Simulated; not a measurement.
# Se on an As site in GaAs, part 3 of 3

A defect calculation: Se on an As site in GaAs, supercell of 32 sites, in the charges +1, 0.

DFT LDA, scalar-relativistic, plane waves, PAW. Earlier steps stand in the parts before.

### Step 14. More of the same log: Se on a As site (c), charge +0, atoms relaxed at the host's cell

Output, continued (excerpt; [...] marks lines left out):

```text
    - { symbol: As, position: [0.7498107392632676, 0.24927584526230598, 0.25134616529336185] }
    - { symbol: As, position: [0.0013610967542775215, 0.24953568476823623, -0.00041859251334760983] }
--- Löwdin populations: 32 sites ---
  site symbol       q [e]    m [muB]
     0     Ga     12.9565    -0.0000
     1     Ga     12.9829    -0.0000
     2     Ga     12.9829    -0.0000
     3     Ga     12.9830    -0.0000
[...]
    19     As     14.9895    -0.0000
    20     As     14.9835     0.0000
    21     As     14.9895    -0.0000
    22     As     14.9836     0.0000
    23     As     14.9834     0.0000
    24     As     14.9834     0.0000
    25     As     14.9835     0.0000
    26     As     14.9835     0.0000
    27     As     14.9895    -0.0000
    28     As     14.9835     0.0000
    29     As     14.9835     0.0000
    30     As     14.9835     0.0000
    31     As     14.9836     0.0000
  spilling = 0.001516 (of n_electrons = 449.000000)
```

It took 30 min on 4 threads of Arm Neoverse V2, shared host; peak memory 5.9 GiB.

Step by step:

```
step  energy from step 1 (eV/cell)  largest force component (eV/Å)
   1                        0.0000                          1.5714
   2                       -0.5295                          0.3200
   3                       -0.5652                          0.0116
   4                       -0.5652                          0.0116
```

Step 1 is the start. Step 4 solves the same geometry again.

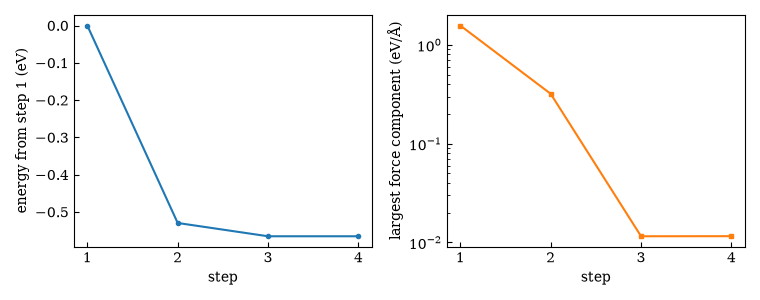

How energy and force went from step to step.

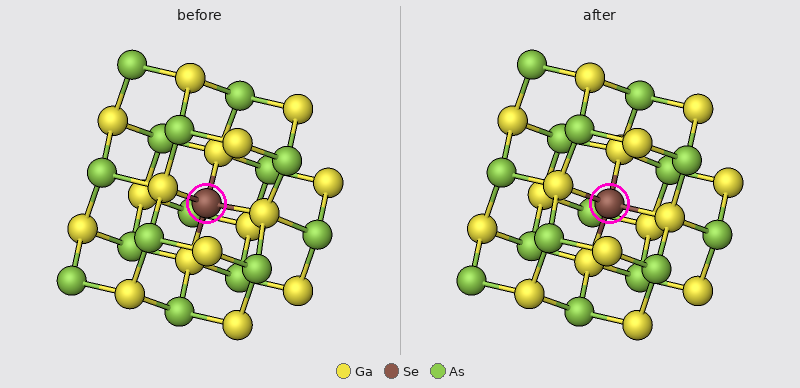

Before and after, at one scale. Each atom of the cell is drawn once, at one copy chosen for all pictures, so bonds across the cell's faces may be missing.

The atom that moved most is Ga10, by 0.25 Å.

The maps below use the cell's axes, with the origin moved to put the defect at the centre.

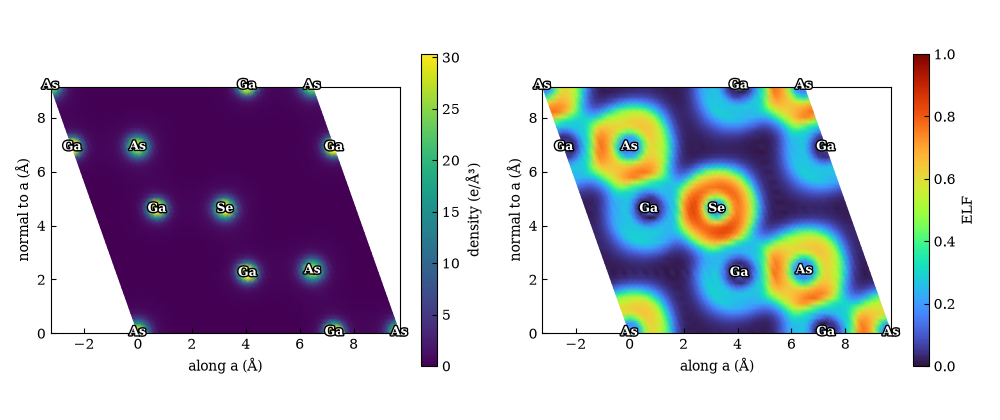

Density (left) and ELF (right) in a lattice plane of the grid's cell (edges 9.71 and 9.71 Å, at 0.490 of the third edge), which holds Ga and Se and As. Only atoms in the plane are labelled; the density scale stops at 30.32 e/Å³. Both are smooth fields of the valence electrons: close to the nuclei they are not physical.

Maxima of ELF outside the ion cores: 0.83 on the Se–Ga line, 0.8 Å from Se; 0.78 on the As–Ga line, 1.1 Å from As; 0.62 in the shell around As, 0.9 Å from As.

### Step 15. Charge state +1

The start is the relaxed geometry of the nearest charge, nudged a little.

input.yaml reads:

```yaml
crystal:
  lattice:
    - [5.6033815906, -5.6033815906, 5.6033815906]
    - [-5.6033815906, -5.6033815906, -5.6033815906]
    - [5.6033815906, 5.6033815906, -5.6033815906]
  atoms:
    - { symbol: Ga, position: [0.502557496, 0.7412444318, 0.7506616853] }
    - { symbol: Ga, position: [0.7504810949, 0.7497611182, 0.4998192638] }
    - { symbol: Ga, position: [0.751764771, 0.5008199532, 0.7505415541] }
    - { symbol: Ga, position: [0.0004399509, 0.7505362466, 0.2499984285] }
    - { symbol: Ga, position: [0.0001355139, 0.4999418732, 0.5005658642] }
    - { symbol: Ga, position: [0.0014464019, 0.2508970237, 0.7505450982] }
    - { symbol: Ga, position: [0.2498602422, 0.7497885508, 0.0003856362] }
    - { symbol: Ga, position: [0.2511330383, 0.4996479238, 0.2499183583] }
    - { symbol: Ga, position: [0.249958772, 0.2502250812, 0.4998286115] }
    - { symbol: Ga, position: [0.2470541549, 0.0004573984, 0.7544027624] }
    - { symbol: Ga, position: [0.5007206436, 0.5012638143, 0.0011158113] }
    - { symbol: Ga, position: [0.5008659185, 0.2509978432, 0.2513599953] }
    - { symbol: Ga, position: [0.5008407097, 0.0017918834, 0.4924194965] }
    - { symbol: Ga, position: [0.7560524834, 0.2612945194, 0.0097875287] }
    - { symbol: Ga, position: [0.7516301899, 0.0002391005, 0.2510439206] }
    - { symbol: Ga, position: [0.0011144541, 0.0004717183, 0.0010592707] }
    - { symbol: Se, position: [0.5045920332, -1.25342e-05, 0.75007534] }
    - { symbol: As, position: [0.7524462078, 0.0004874801, 0.5014176986] }
    - { symbol: As, position: [0.7525438353, 0.7511322942, 0.7505251624] }
    - { symbol: As, position: [0.0009007086, 0.0002713804, 0.2504005043] }
    - { symbol: As, position: [-0.0001461276, 0.7486860612, 0.4986833202] }
    - { symbol: As, position: [0.0009623109, 0.5002388976, 0.7504235624] }
    - { symbol: As, position: [0.2516732865, 0.0005109891, 0.0023389641] }
    - { symbol: As, position: [0.2490927318, 0.7484559076, 0.2496935814] }
    - { symbol: As, position: [0.2488063228, 0.4994324846, 0.4985886728] }
    - { symbol: As, position: [0.2518685102, 0.2520670325, 0.7505521321] }
    - { symbol: As, position: [0.5006272162, 0.7516863692, 0.002222646] }
    - { symbol: As, position: [0.500948757, 0.500237207, 0.2503996475] }
    - { symbol: As, position: [0.5007034658, 0.2521269926, 0.5017403643] }
    - { symbol: As, position: [0.7498157724, 0.5014254373, -0.0003561657] }
    - { symbol: As, position: [0.7498107393, 0.2492758453, 0.2513461653] }
    - { symbol: As, position: [0.0013610968, 0.2495356848, -0.0004185925] }
  host:
    lattice:
      - [0.0, 2.8016907953, 2.8016907953]
      - [2.8016907953, 0.0, 2.8016907953]
      - [2.8016907953, 2.8016907953, 0.0]
    atoms:
      - { symbol: Ga, position: [0.0, 0.0, 0.0] }
      - { symbol: As, position: [0.75, 0.75, 0.75] }
total_charge: 1
basis:
  ecutwfc: 420
  xc_grid: 2
kpoints:
  mp_grid: { grid: [3, 3, 3], shift: [0.0, 0.0, 0.0] }
hamiltonian:
  xc: lda
scf:
  occupations: { method: gaussian, width: 0.02 }
output:
  forces: true
  stress: false
  eigenvalues: true
  charged_corrections:
    defect_position: [0.5, 0.0, 0.75]
    epsilon: [[15.8256, 0.0, 0.0], [0.0, 15.8256, 0.0], [0.0, 0.0, 15.8256]]
  write_density: true
  write_potential: true
  elf: true
  volumetric_format: npy
relax:
  adjacent_minimum: "off"
  f_tol: 0.025
  max_steps: 45
```

Run with:

```sh
$ dft run input.yaml --threads 4 --pin off --max-ram 8192MiB --backend cpu --events-out ev --progress --plain --runs-dir out
```

What it wrote (excerpt; [...] marks lines left out):

```text
Warning: RAYON_NUM_THREADS=4 ignored (pool sized by the plan → 4); use --threads N
[...]
[... 5 set-up lines as earlier in the session ...]
[...]
Crystal: 32 atoms, lattice volume = 703.737 Å³
[...]
  F (periodic)     = -136319.169527  (uncorrected; the corrections below are reported, never added to it)
[...]
  F Makov-Payne    = -136319.021789  (F + E_corr1; no measured alignment; for a localised charge, not one spread in a band: unchecked)
  no potential alignment in this run, which stands beside a crystal: run the host's input off dft write-host-input, and read the two finished runs by dft place-levels (neither reads a slab, a wire or a sheet, whose cell leaves a vacuum)
--- Band table (eV; the first three rows and the last of 14) ---
[...]
```

### Step 16. More of the same log: Se on a As site (c), charge +1, atoms relaxed at the host's cell

The log, continued (excerpt; [...] marks lines left out):

```text
[...]
--- Relaxed structure (3 steps of the walk, 3 accepted, 0 SCFs on fresh bases) ---
  F+E_penalty+E_count = -136319.16952672 eV   max|allowed force component| = 1.114e-3 eV/Å
  atoms:
    - { symbol: Ga, position: [0.5010249065157861, 0.7407375133404847, 0.7506584874664002] }
    - { symbol: Ga, position: [0.7506136419216474, 0.7496828901558986, 0.4998587445882811] }
[...]
    - { symbol: As, position: [0.501021232628327, 0.5004523599634224, 0.25064735840361957] }
    - { symbol: As, position: [0.5009933517855003, 0.2523245031631921, 0.5017997844641456] }
    - { symbol: As, position: [0.7498685320185517, 0.5012102277344561, -0.0004662776520842349] }
    - { symbol: As, position: [0.7498833882058407, 0.24932759678202762, 0.2513750873112346] }
    - { symbol: As, position: [0.00168677415144379, 0.24937458286273506, -0.00045117372273739687] }
```

Wall time 8.8 min (4 threads of Arm Neoverse V2, shared host); peak memory 4.6 GiB.

The steps of the relaxation:

```
step  energy from step 1 (eV/cell)  largest force component (eV/Å)
   1                        0.0000                          0.4014
   2                       -0.0269                          0.0683
   3                       -0.0287                          0.0011
```

Step 1 is the start.

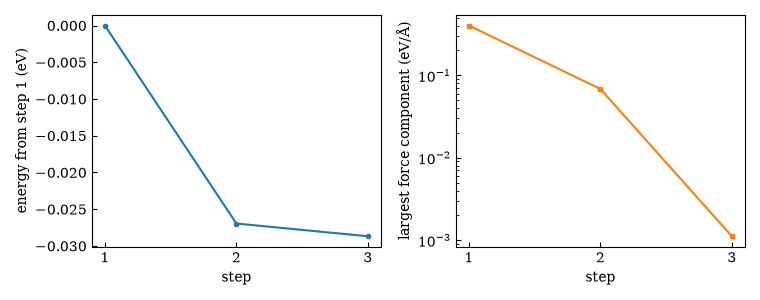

How energy and force went from step to step.

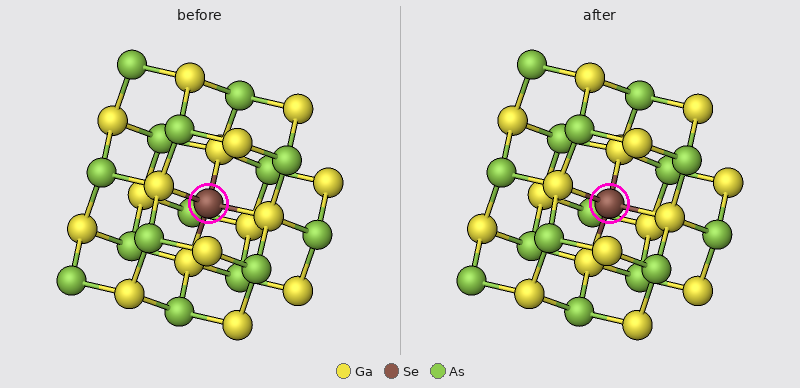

The structure before (left) and after (right), drawn at the same scale. Each atom of the cell is drawn once, at one copy chosen for all pictures, so bonds across the cell's faces may be missing.

Largest move: Ga10, 0.06 Å.

For the maps the cell is shifted so that the defect's site lies at its middle.

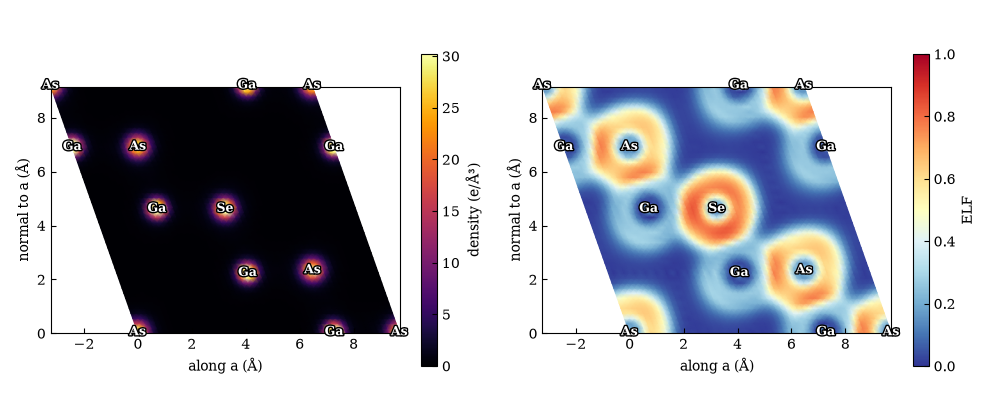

Density (left) and ELF (right) in a lattice plane of the grid's cell (edges 9.71 and 9.71 Å, at 0.490 of the third edge), which holds Ga and Se and As. Only atoms in the plane are labelled; the density scale stops at 30.21 e/Å³. Both are smooth fields of the valence electrons: close to the nuclei they are not physical.

The highest ELF values outside the cores: 0.84 on the Se–Ga line, 0.8 Å from Se; 0.79 on the As–Ga line, 1.1 Å from As.

### Step 17. Formation energy and levels

| charge | E(defect cell) - E(host) (eV) | image and alignment correction (eV) | over the neutral state, Fermi level at the valence top (eV) | formation energy (eV) | moment over the host's (μB) | largest move (Å) | neighbours |
| --- | --- | --- | --- | --- | --- | --- | --- |
| +1 | -618.428 | 0.139 | -0.943 | -0.46 | 0.00 | 0.09 | 4 Ga at 2.52 Å |
| 0 | -609.107 | 0.000 | 0.000 | 0.48 | 0.00 | 0.09 | 4 Ga at 2.52 Å |

Atoms are taken from and returned to the elements' standard states: As -4773.670 eV, Se -5383.259 eV an atom at this level. Charged cells are corrected for image charges with the static dielectric tensor and aligned with the host's potential at far atoms (dft place-levels); the valence top of the host lies at 8.238 eV on the runs' scale, and no band-filling term is added.

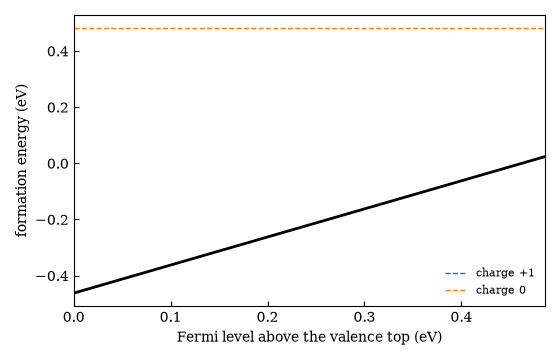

Energy of each charge state across the host's gap; the heavy line is the lowest.

### Step 18. What came out

What follows sums up all 3 parts. Changes of volume or cell count from the first structure of part 1.

| quantity | value |
| --- | --- |
| relaxed cell (conventional) | a = 5.603 Å, b = 5.603 Å, c = 5.603 Å, α = 90.00°, β = 90.00°, γ = 90.00° |
| space group (0.01 Å) | F-43m (No. 216) |
| volume | 21.99 Å³/atom |
| formation energy (elements from runs with the same settings, not shown) | -0.32 eV/atom |
| host gap | 0.49 eV |
| formation energy, neutral | 0.48 eV |
| moment, neutral | 0.00 μB |
| nearest atoms after relaxation, one image of each, neutral | 4 Ga at 2.52 Å |
| level (+1/0) above the valence top | 0.94 eV (outside the gap) |
| step 4, run with mp_grid.grid [8, 8, 8] (against step 3) | +2.6 meV/atom |
| step 6, run with starting moments, ecutwfc 500 eV, occupations.method tetrahedron, spin_polarized true, width left out (against step 5) | -0.7 meV/atom |

In words: The cell shrank by 7.5 % in volume on relaxing. Measured lattice constant a of GaAs: 5.65325 Å (298 K; a printed reference work, textbook). This calculation gives 5.603 Å (-0.9 %). That is the cell relaxed with LDA, without thermal expansion or zero-point motion. Forming the neutral defect takes 0.48 eV with the elements as reservoirs. The neutral defect adds no moment in this cell, where a carrier can spread over band states. Among the charges computed the stable one is +1 at the valence top and stays so across the gap of 0.49 eV. In charge 0 the extra carrier would gain by moving to a band edge of the host at this level and cell size; a small cell and a semilocal functional both favour that, so a real bound level isn't ruled out. Levels are placed in the host's Kohn-Sham gap, which is usually too small at this level and squeezes them. A cell of 32 sites leaves finite-size errors of tenths of an eV, or more where the defect fills or empties host bands. Other minima may exist. Where the defect's electrons or holes spill into a band, band filling in so small a cell adds more. Some runs ended without the moments they were started with.
